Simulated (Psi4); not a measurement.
**BF3 (boron trifluoride): MP3/aug-cc-pVDZ**

What is the energy change on altering one bond length of BF3 (boron trifluoride) at MP3/aug-cc-pVDZ? 

The results are computed with Psi4 1.11.

**Experimental background.**

Boron trifluoride is a planar molecule of $D_{3h}$ symmetry. A compiled B–F distance, obtained from electron diffraction and infrared data, is $1.313$ Å [8].

Compiled vibrational fundamentals for the isotopologue $^{10}$BF$_3$ are $888\ \mathrm{cm^{-1}}$ for $\nu_1$ ($A_1'$), $718\ \mathrm{cm^{-1}}$ for $\nu_2$ ($A_2''$), $1505\ \mathrm{cm^{-1}}$ for $\nu_3$ ($E'$) and $482\ \mathrm{cm^{-1}}$ for $\nu_4$ ($E'$) [6]. In absolute terms the boron mass matters most for $\nu_3$, which lies some $50\ \mathrm{cm^{-1}}$ lower in the more abundant $^{11}$BF$_3$, whereas $\nu_1$ leaves the boron atom at rest and is almost unaffected. Compared with a static calculation, vibrational averaging lengthens the bond by a few thousandths of an ångström, and anharmonicity places the fundamentals about 1–2 % below the harmonic wavenumbers.

The compiled enthalpy of formation of the gas from the elements is $-271.082\ \mathrm{kcal\,mol^{-1}}$ at 0 K [1] and $-1135.95 \pm 0.8\ \mathrm{kJ\,mol^{-1}}$ at 298.15 K [2]. The standard molar entropy of the gas at 298.15 K is given as $254.12\ \mathrm{J\,mol^{-1}\,K^{-1}}$ [5].

Compiled ionisation energies from ultraviolet photoelectron spectroscopy cover four bands. The first, assigned to $1a_2'$, has an adiabatic energy of $15.57 \pm 0.02$ eV and a vertical energy of $15.95 \pm 0.02$ eV [4]. In the same order, the values are $16.30 \pm 0.01$ and $16.67 \pm 0.01$ eV for $1e''$, $16.92 \pm 0.01$ and $17.14 \pm 0.01$ eV for $3e'$, and $18.98 \pm 0.01$ and $19.13 \pm 0.02$ eV for $1a_2''$ [4]. The assignment of the first three bands is disputed: another study gives them to $3e'$, $1a_2'$ and $1e''$, in that order [4]. The gap between adiabatic and vertical energies narrows from $0.38$ eV in the first band to $0.15$ eV in the last.

Vacuum-ultraviolet absorption was measured with synchrotron radiation on gas enriched in $^{10}$B, at pressures up to 101 kPa; the uncertainty of $\pm 0.25$ nm on each peak reflects the spectrometer resolution [3]. The absorption in this range is very weak. Peaks occur at $137.88$, $139.41$ and $140.76$ nm in one band, and at $154.56$, $157.37$ and $159.95$ nm in a second [3]. A third band has peaks at $193.97$, $195.59$, $197.04$, $198.62$, $200.16$, $201.70$ and $203.37$ nm, tentatively read as a vibrational series of a transition that changes the molecular symmetry [3]. Neighbouring peaks in this band are about $0.05$ eV apart; if the reading is right, they mark vibronic levels, and no single one gives the vertical excitation energy. At shorter wavelengths, earlier work quoted in the same paper found its longest-wavelength distinctive feature at 95 nm, with a peak cross section of 45 Mb [3].

The compiled average dipole polarizability of the ground state is $3.31 \times 10^{-24}\ \mathrm{cm^3}$ [7]. This is well above the usual electronic polarizability, about $2.4 \times 10^{-24}\ \mathrm{cm^3}$, and is unsuited to comparison with a purely electronic result.

Compiled nuclear magnetic resonance data give a $^{19}$F shift of $-131$ ppm relative to CFCl$_3$, a $^{11}$B shift of $10$ ppm relative to Et$_2$O·BF$_3$, and a one-bond $^{11}$B–$^{19}$F coupling of $15$ Hz [9].

Sources

[1] a printed reference work, on thermochemical data of barium, beryllium, bismuth, boron compounds
[2] a printed reference work, on standard thermochemical values of elements and compounds
[3] "High-resolution, vacuum-ultraviolet absorption spectrum of boron trifluoride" (2014, arXiv:1410.4737)
[4] a printed reference work, on ultraviolet photoelectron ionization energies of small molecules
[5] a printed reference work, on thermodynamic functions of common elements and compounds
[6] a printed reference work, on vibrational frequencies of planar XY3 molecules and ions
[7] a printed reference work, on average electric dipole polarizabilities of molecules
[8] a printed reference work, on gas-phase structures of small inorganic molecules
[9] a printed reference work, on NMR chemical shifts and coupling constants of heteronuclei

The runs below aren't set against these values.

## (1) The molecule

The species is BF3 (4 atoms), meant as a singlet with charge 0. As SMILES, `FB(F)F`. The shape is that of a GFN2-xTB optimisation.

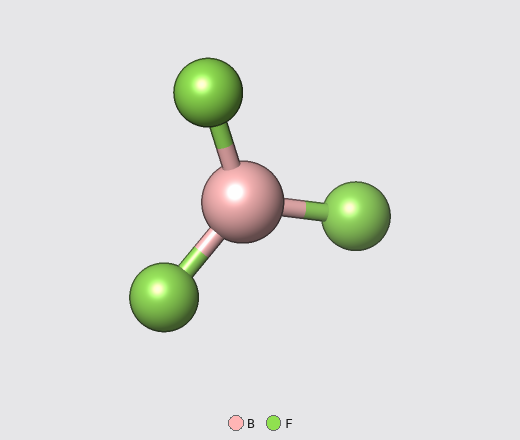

Viewed from a chosen angle; boron pink, fluorine green.

## (2) A single-point energy at MP3/aug-cc-pVDZ

Input file bf3.json:

```json
{
  "schema_name": "qcschema_input",
  "schema_version": 1,
  "molecule": {
    "schema_name": "qcschema_molecule",
    "schema_version": 2,
    "symbols": ["B", "F", "F", "F"],
    "geometry": [0.00020787, 7.559e-05, -0.00039684, 2.45719198, -0.05225093, 0.02543571, -1.18342209, 2.15383425, -0.03261667, -1.27397776, -2.10164001, 0.0075778],
    "molecular_charge": 0,
    "molecular_multiplicity": 1,
    "fix_symmetry": "c1",
    "fix_com": true,
    "fix_orientation": true
  },
  "driver": "energy",
  "model": {
    "method": "mp3",
    "basis": "aug-cc-pVDZ"
  },
  "keywords": {
    "puream": true,
    "e_convergence": 1e-09,
    "d_convergence": 1e-08,
    "scf_type": "pk",
    "num_frozen_docc": 4,
    "mp_type": "conv"
  }
}
```

The run is started by

```sh
$ psi4 --qcschema bf3.json -n 1 --memory 1600MB
```

stdout:

```text
[...]
  Running in c1 symmetry.
[...]
  Nuclear repulsion =  112.011174070746364
[...]
  Multiplicity = 1
[...]
  Nalpha       = 16
  Nbeta        = 16
[...]
    Number of basis functions: 92
[...]
   @RHF iter   1:  -323.14817387482560   -9.00617e-01   5.18528e-03 DIIS/ADIIS
[...]
   @RHF iter  10:  -323.22243053120110   -1.02318e-12   3.72879e-09 DIIS
[...]
    Orbital Energies [Eh]
    ---------------------
    Doubly Occupied:
       1A    -26.352695     2A    -26.352654     3A    -26.352630
       4A     -7.800024     5A     -1.699936     6A     -1.655141
       7A     -1.655073     8A     -0.866766     9A     -0.822029
      10A     -0.821991    11A     -0.769018    12A     -0.703511
      13A     -0.703488    14A     -0.689029    15A     -0.688982
      16A     -0.664350
[...]
  @RHF Final Energy:  -323.22243053120110
   => Energetics <=
    Nuclear Repulsion Energy =            112.0111740707463639
    One-Electron Energy =                -673.2725767091894795
    Two-Electron Energy =                 238.0389721072419889
    Total Energy =                       -323.2224305312010983
[...]
 Multipole Moments:
 ------------------------------------------------------------------------------------
     Multipole            Electronic (a.u.)      Nuclear  (a.u.)        Total (a.u.)
 ------------------------------------------------------------------------------------
 L = 1.  Multiply by 2.5417464519 to convert [e a0] to [Debye]
 Dipole X            :          0.0012708           -0.0008315            0.0004393
 Dipole Y            :          0.0002723           -0.0001323            0.0001400
 Dipole Z            :         -0.0021926            0.0015874           -0.0006053
 Magnitude           :                                                    0.0007609
[...]
	SCS-MP2 Total Energy (a.u.)        :  -323.87503590677858
	SOS-MP2 Total Energy (a.u.)        :  -323.86121940125838
[...]
	SOS-PI-MP2 Total Energy (a.u.)     :  -323.91035700664742
[...]
	MP2 Total Energy (a.u.)            :  -323.90266891781914
[...]
	SCS-MP3 Total Energy (a.u.)        :  -323.87431009498005
[...]
	MP3 Total Energy (a.u.)            :  -323.89976567062513
[...]
```

The result, in JSON:

```text
{
 "driver": "energy",
 "model": {
  "method": "mp3",
  "basis": "aug-cc-pVDZ"
 },
 "success": true,
 "return_result": -323.89976567062513,
 "properties": {
  "calcinfo_nbasis": 92,
  "calcinfo_nmo": 92,
  "calcinfo_nalpha": 16,
  "calcinfo_nbeta": 16,
  "calcinfo_natom": 4,
  "nuclear_repulsion_energy": 112.01117407074636,
  "return_energy": -323.89976567062513,
  "scf_one_electron_energy": -673.2725767091895,
  "scf_two_electron_energy": 238.038972107242,
  "scf_dipole_moment": [0.0004392773093750968, 0.0001400454999163081, -0.0006052594576178225],
  "scf_total_energy": -323.2224305312011,
  "scf_iterations": 10,
  "mp2_same_spin_correlation_energy": -0.18886233272779612,
  "mp2_opposite_spin_correlation_energy": -0.49137605389022604,
  "mp2_singles_energy": 0.0,
  "mp2_doubles_energy": -0.6802383866180222,
  "mp2_correlation_energy": -0.6802383866180435,
  "mp2_total_energy": -323.90266891781914
 }
}
```

It took 13 s on 1 thread of AMD EPYC 7R43 (Zen 3), shared host; peak memory 0.69 GiB.

## (3) The distorted shape

Input file input.in:

```
memory 1.6 GB

molecule {
  B      0.094066    -0.170924     0.002348
  F      1.394246    -0.198614     0.016018
  F     -0.626240     1.139760    -0.017260
  F     -0.580204    -1.283104     0.006568
  symmetry c1
  no_reorient
  no_com
}

set globals {
  basis aug-cc-pVDZ
  puream true
  e_convergence 1e-09
  d_convergence 1e-08
  scf_type pk
  num_frozen_docc 4
  mp_type conv
}

e_tot = energy("mp3")
```

The run is started by

```sh
$ psi4 -n 1 input.in input.out
```

input.out:

```text
[...]
  Running in c1 symmetry.
[...]
  Nuclear repulsion =  106.939110248323686
[...]
  Multiplicity = 1
[...]
  Nalpha       = 16
  Nbeta        = 16
[...]
    Number of basis functions: 92
[...]
   @RHF iter   1:  -323.11499505853919   -1.08259e+00   5.40003e-03 DIIS/ADIIS
[...]
   @RHF iter  11:  -323.20084283090665   -8.52651e-13   1.98321e-09 DIIS
[...]
    Orbital Energies [Eh]
    ---------------------
    Doubly Occupied:
       1A    -26.373711     2A    -26.373653     3A    -26.326776
       4A     -7.835511     5A     -1.705209     6A     -1.672644
       7A     -1.589943     8A     -0.873314     9A     -0.821341
      10A     -0.793559    11A     -0.767354    12A     -0.705248
      13A     -0.702705    14A     -0.684246    15A     -0.656535
      16A     -0.650880
[...]
  @RHF Final Energy:  -323.20084283090665
   => Energetics <=
    Nuclear Repulsion Energy =            106.9391102483236864
    One-Electron Energy =                -663.2146509861216828
    Two-Electron Energy =                 233.0746979068913447
    Total Energy =                       -323.2008428309066517
[...]
 Multipole Moments:
 ------------------------------------------------------------------------------------
     Multipole            Electronic (a.u.)      Nuclear  (a.u.)        Total (a.u.)
 ------------------------------------------------------------------------------------
 L = 1.  Multiply by 2.5417464519 to convert [e a0] to [Debye]
 Dipole X            :         -3.9065644            4.0828440            0.1762796
 Dipole Y            :          7.1109701           -7.4308604           -0.3198903
 Dipole Z            :         -0.1085545            0.1127675            0.0042130
 Magnitude           :                                                    0.3652699
[...]
	SCS-MP2 Total Energy (a.u.)        :  -323.86323347904897
	SOS-MP2 Total Energy (a.u.)        :  -323.84934904626107
[...]
	SOS-PI-MP2 Total Energy (a.u.)     :  -323.89923413974986
[...]
	MP2 Total Energy (a.u.)            :  -323.89100234462478
[...]
	SCS-MP3 Total Energy (a.u.)        :  -323.86180289311227
[...]
	MP3 Total Energy (a.u.)            :  -323.88528000087791
[...]
```

Run time: 12 s. Hardware: 1 thread of AMD EPYC 7R43 (Zen 3), shared host; peak memory 0.69 GiB.

## (4) Summary of results

At MP3/aug-cc-pVDZ, 4 core orbitals frozen:

| quantity | value |
| --- | --- |
| first shape: total energy | -323.89977 Eh |
| first shape: HOMO energy (Hartree–Fock orbitals) | -18.08 eV |
| first shape: LUMO energy (Hartree–Fock orbitals) | 1.33 eV |
| first shape: HOMO–LUMO gap (Hartree–Fock orbitals) | 19.41 eV |
| first shape: correlation energy (4 core orbitals frozen) | -677.3 mEh |
| distorted shape: total energy | -323.88528 Eh |
| distorted shape: HOMO energy (Hartree–Fock orbitals) | -17.71 eV |
| distorted shape: LUMO energy (Hartree–Fock orbitals) | 1.25 eV |
| distorted shape: HOMO–LUMO gap (Hartree–Fock orbitals) | 18.96 eV |
| distorted shape: correlation energy (4 core orbitals frozen) | -684.4 mEh |
| energy change with the B1–F3 bond stretched from 1.301 to 1.496 Å | 0.394 eV |

With the B1–F3 bond stretched from 1.301 to 1.496 Å the energy rises by 0.39 eV (9.1 kcal/mol). The first shape isn't relaxed at this level, so the change isn't measured from a minimum.
